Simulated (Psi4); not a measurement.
# UCCSD(T)/def2-TZVPP run of CaH (SMILES [CaH])

Aim: the energy change on altering one bond length of CaH at UCCSD(T)/def2-TZVPP, from 2 runs. 

The calculation is run with Psi4 1.11.

**Experimental background.**

**Q: Where do the lowest electronic transitions lie?**
A: Laser-induced fluorescence on a cryogenic buffer-gas beam puts the 0-0 line to $A\,^2\Pi_{1/2}$ ($J'=1/2$) at $431.274552$ THz and that to $B\,^2\Sigma^+$ ($N'=0$) at $472.026689$ THz, each within $0.00006$ THz [1]. Both are single lines from the $N''=1$, $J''=3/2$, $F''=2$ level of $X\,^2\Sigma^+$, with the hyperfine structure of the upper states unresolved [1]. They are therefore not band origins.

**Q: What are the vibrational spacings?**
A: Differences between lines of the same experiment give $37.7718$ THz for $v=0$ to $1$ in the ground state and $36.6249$ THz for $v=1$ to $2$, both at $N=1$ [1]. The $v=0$ to $1$ spacing is $38.8393$ THz in $A\,^2\Pi_{1/2}$ and $37.3022$ THz in $B\,^2\Sigma^+$ [1]. A compiled harmonic frequency for the ground state of $^{40}\mathrm{Ca}^{1}\mathrm{H}$ is $1299\ \mathrm{cm^{-1}}$ [3]. This is the number to set beside a harmonic calculation, since anharmonicity lowers the first measured spacing by about $40\ \mathrm{cm^{-1}}$.

**Q: What is known of the geometry?**
A: The compiled equilibrium bond length, from molecular spectroscopy, is $2.0020$ Å [3]. Millimetre-wave absorption, on metal vapour reacted with hydrogen atoms, gives a compiled rotational constant $B_0 = 126.7729$ GHz for the main isotopologue [4]. $B_0$ includes zero-point motion and lies about 1% below the constant of the equilibrium structure.

**Q: What is the enthalpy of formation?**
A: Compiled values for the gas, formed from the elements, are $54.7$ kcal/mol at $298.15$ K and $55$ kcal/mol at 0 K [2].

**Q: What are the electron $g$ values?**
A: The compiled values are $g_\parallel - 2 = (13 \pm 4)\times10^{-4}$ and $g_\perp - 2 = (-34 \pm 4)\times10^{-4}$ [5]. They probably come from electron spin resonance of matrix-isolated molecules rather than of the free gas, so a small matrix shift may be included. They are counted from exactly 2, so a calculated shift from the free-electron value needs about $23\times10^{-4}$ added before comparison.

Sources

[1] "Probing the limits of optical cycling in a predissociative diatomic molecule" (2023, arXiv:2306.01184)
[2] a printed reference work, on thermochemical properties of cadmium and calcium compounds
[3] a printed reference work, on spectroscopic constants of diatomic molecules
[4] a printed reference work, on millimeter-wave rotational spectroscopy of metal-containing small molecules
[5] a printed reference work, on relativistic calculation of molecular electronic g-tensors

This is context; the session makes no direct comparison.

### 1 The structure to begin with

CaH has 2 atoms, charge 0, and is taken as a doublet. As SMILES, `[CaH]`. The shape is that of a PBE0-D4/def2-TZVP optimisation.

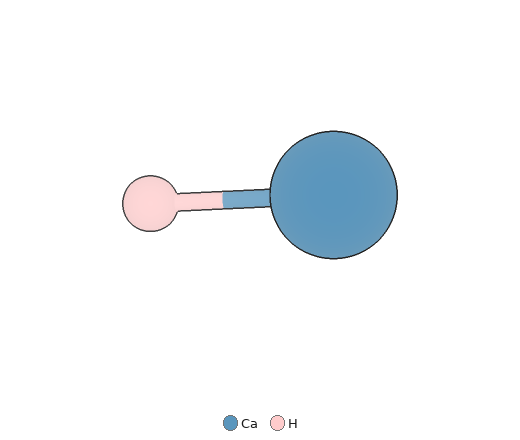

Viewed from a chosen angle; calcium blue, hydrogen pink.

### 2 The energy at UCCSD(T)/def2-TZVPP

Contents of cah.inp:

```
memory 2.2 GB

molecule {
  0 2
  Ca     0.00000000     0.00000000     0.03787011
  H      0.00000000     0.00000000     3.79804715
  units au
  symmetry c1
}

set reference uhf
set puream true
set e_convergence 1e-09
set d_convergence 1e-08
set scf_type pk
set num_frozen_docc 5
set maxiter 100

energy('ccsd(t)/def2-TZVPP')
```

Started as:

```console
psi4 -n 1 cah.inp cah.out
```

cah.out, shortened:

```text
[...]
  Running in c1 symmetry.
[...]
  Nuclear repulsion =    5.318898495268723
[...]
  Multiplicity = 2
[...]
  Nalpha       = 11
  Nbeta        = 10
[...]
    Number of basis functions: 50
[...]
   @UHF iter   1:  -677.27376225576143   -4.53096e-01   2.74043e-03 ADIIS/DIIS
[...]
   @UHF iter  13:  -677.30040701693906   -7.61702e-12   7.71584e-09 DIIS
[...]
   @S^2 Observed:                7.531874591E-01
[...]
    Orbital Energies [Eh]
    ---------------------
    Alpha Occupied:
       1A   -149.349160     2A    -16.807456     3A    -13.614872
       4A    -13.614350     5A    -13.614350     6A     -2.235642
       7A     -1.335490     8A     -1.335490     9A     -1.331692
      10A     -0.351750    11A     -0.205079
    Alpha Virtual:
      12A      0.012911    13A      0.012911    14A      0.054744
      15A      0.112064    16A      0.112942    17A      0.112942
      18A      0.119151    19A      0.119151    20A      0.143163
      21A      0.170326    22A      0.170326    23A      0.306610
      24A      0.335020    25A      0.340211    26A      0.340211
[...]
  @UHF Final Energy:  -677.30040701693906
   => Energetics <=
    Nuclear Repulsion Energy =              5.3188984952687228
    One-Electron Energy =                -937.9031456107247777
    Two-Electron Energy =                 255.2838400985170040
    Total Energy =                       -677.3004070169390616
  UHF NO Occupations:
  HONO-2 :    9  A 1.9999648
  HONO-1 :   10  A 1.9984959
[...]
 Multipole Moments:
 ------------------------------------------------------------------------------------
     Multipole            Electronic (a.u.)      Nuclear  (a.u.)        Total (a.u.)
 ------------------------------------------------------------------------------------
 L = 1.  Multiply by 2.5417464519 to convert [e a0] to [Debye]
 Dipole X            :         -0.0000000            0.0000000           -0.0000000
 Dipole Y            :          0.0000000            0.0000000            0.0000000
 Dipole Z            :         -2.6458712            1.8177605           -0.8281106
 Magnitude           :                                                    0.8281106
[...]
      * MP2 total energy                      = -677.503936878059335
[...]
      * CCSD total energy                     = -677.528454261000775
[...]
      * CCSD(T) total energy                     = -677.532139730075755
[...]
```

Wall time 70 s (1 thread of Intel Xeon at 2.50GHz (Skylake/Cascade Lake), shared host); peak memory 0.23 GiB.

### 3 The distorted shape, same level

Contents of calc.in:

```
memory 2.2 GB

molecule {
  0 2
  Ca     0.00000000     0.00000000    -1.84221841
  H      0.00000000     0.00000000     3.79804715
  units au
  symmetry c1
}

set {
  reference uhf
  puream true
  e_convergence 1e-09
  d_convergence 1e-08
  scf_type pk
  num_frozen_docc 5
  maxiter 100
}

E = energy("ccsd(t)/def2-TZVPP")
```

Started as:

```console
psi4 -n 1 calc.in calc.out
```

calc.out, shortened:

```text
[...]
  Running in c1 symmetry.
[...]
  Nuclear repulsion =    3.545932330179149
[...]
  Multiplicity = 2
[...]
  Nalpha       = 11
  Nbeta        = 10
[...]
    Number of basis functions: 50
[...]
   @UHF iter   1:  -677.21457945749216   -4.60893e-01   2.58810e-03 DIIS/ADIIS
[...]
   @UHF iter  18:  -677.26246142864522   -6.86668e-11   3.33416e-09 DIIS
[...]
   @S^2 Observed:                9.521496837E-01
[...]
    Orbital Energies [Eh]
    ---------------------
    Alpha Occupied:
       1A   -149.389548     2A    -16.848505     3A    -13.655280
       4A    -13.655174     5A    -13.655174     6A     -2.271785
       7A     -1.369064     8A     -1.369064     9A     -1.364899
      10A     -0.382816    11A     -0.225934
    Alpha Virtual:
      12A      0.010009    13A      0.010009    14A      0.043885
      15A      0.101785    16A      0.101785    17A      0.105477
      18A      0.110037    19A      0.110037    20A      0.140046
      21A      0.163476    22A      0.163476    23A      0.193022
      24A      0.320720    25A      0.320720    26A      0.328151
[...]
  @UHF Final Energy:  -677.26246142864522
   => Energetics <=
    Nuclear Repulsion Energy =              3.5459323301791490
    One-Electron Energy =                -933.6328647516083947
    Two-Electron Energy =                 252.8244709927840006
    Total Energy =                       -677.2624614286452243
  UHF NO Occupations:
  HONO-2 :    9  A 1.9999761
  HONO-1 :   10  A 1.8933046
[...]
 Multipole Moments:
 ------------------------------------------------------------------------------------
     Multipole            Electronic (a.u.)      Nuclear  (a.u.)        Total (a.u.)
 ------------------------------------------------------------------------------------
 L = 1.  Multiply by 2.5417464519 to convert [e a0] to [Debye]
 Dipole X            :         -0.0000000            0.0000000           -0.0000000
 Dipole Y            :         -0.0000000            0.0000000           -0.0000000
 Dipole Z            :         -4.2053520            2.7266408           -1.4787111
 Magnitude           :                                                    1.4787111
[...]
      * MP2 total energy                      = -677.458583142703560
[...]
      * CCSD total energy                     = -677.489073070897234
[...]
      * CCSD(T) total energy                     = -677.493170880345247
[...]
```

Wall time 80 s (1 thread of Intel Xeon at 2.50GHz (Skylake/Cascade Lake), shared host); peak memory 0.23 GiB.

### 4 What came out

Level: UCCSD(T)/def2-TZVPP, 5 core orbitals frozen.

```
                                                                   quantity          value
                                                  first shape: total energy  -677.53214 Eh
    first shape: HOMO energy (Hartree–Fock orbitals) (highest over α and β)       -5.58 eV
     first shape: LUMO energy (Hartree–Fock orbitals) (lowest over α and β)        0.32 eV
                   first shape: correlation energy (5 core orbitals frozen)     -231.7 mEh
                                                first shape: (T) correction      -3.69 mEh
                             first shape: ⟨S²⟩ of the reference determinant          0.753
                                                 first shape: T1 diagnostic          0.025
                                              distorted shape: total energy  -677.49317 Eh
distorted shape: HOMO energy (Hartree–Fock orbitals) (highest over α and β)       -6.15 eV
 distorted shape: LUMO energy (Hartree–Fock orbitals) (lowest over α and β)        0.01 eV
               distorted shape: correlation energy (5 core orbitals frozen)     -230.7 mEh
                                            distorted shape: (T) correction      -4.10 mEh
                         distorted shape: ⟨S²⟩ of the reference determinant          0.952
                                             distorted shape: T1 diagnostic          0.057
         energy change with the Ca1–H2 bond stretched from 1.990 to 2.985 Å       1.060 eV
```

With the Ca1–H2 bond stretched from 1.990 to 2.985 Å the energy rises by 1.06 eV (102 kJ/mol). The first shape isn't relaxed at this level, so the change isn't measured from a minimum. The triples (first shape) make up 1.6 % of the correlation energy. ⟨S²⟩ (distorted shape) is 0.95 where a pure doublet has 0.75: the reference is spin-contaminated. The T1 diagnostic (distorted shape) of 0.057 is above the customary mark for such species, so a single reference may not serve. The triples (distorted shape) make up 1.8 % of the correlation energy.
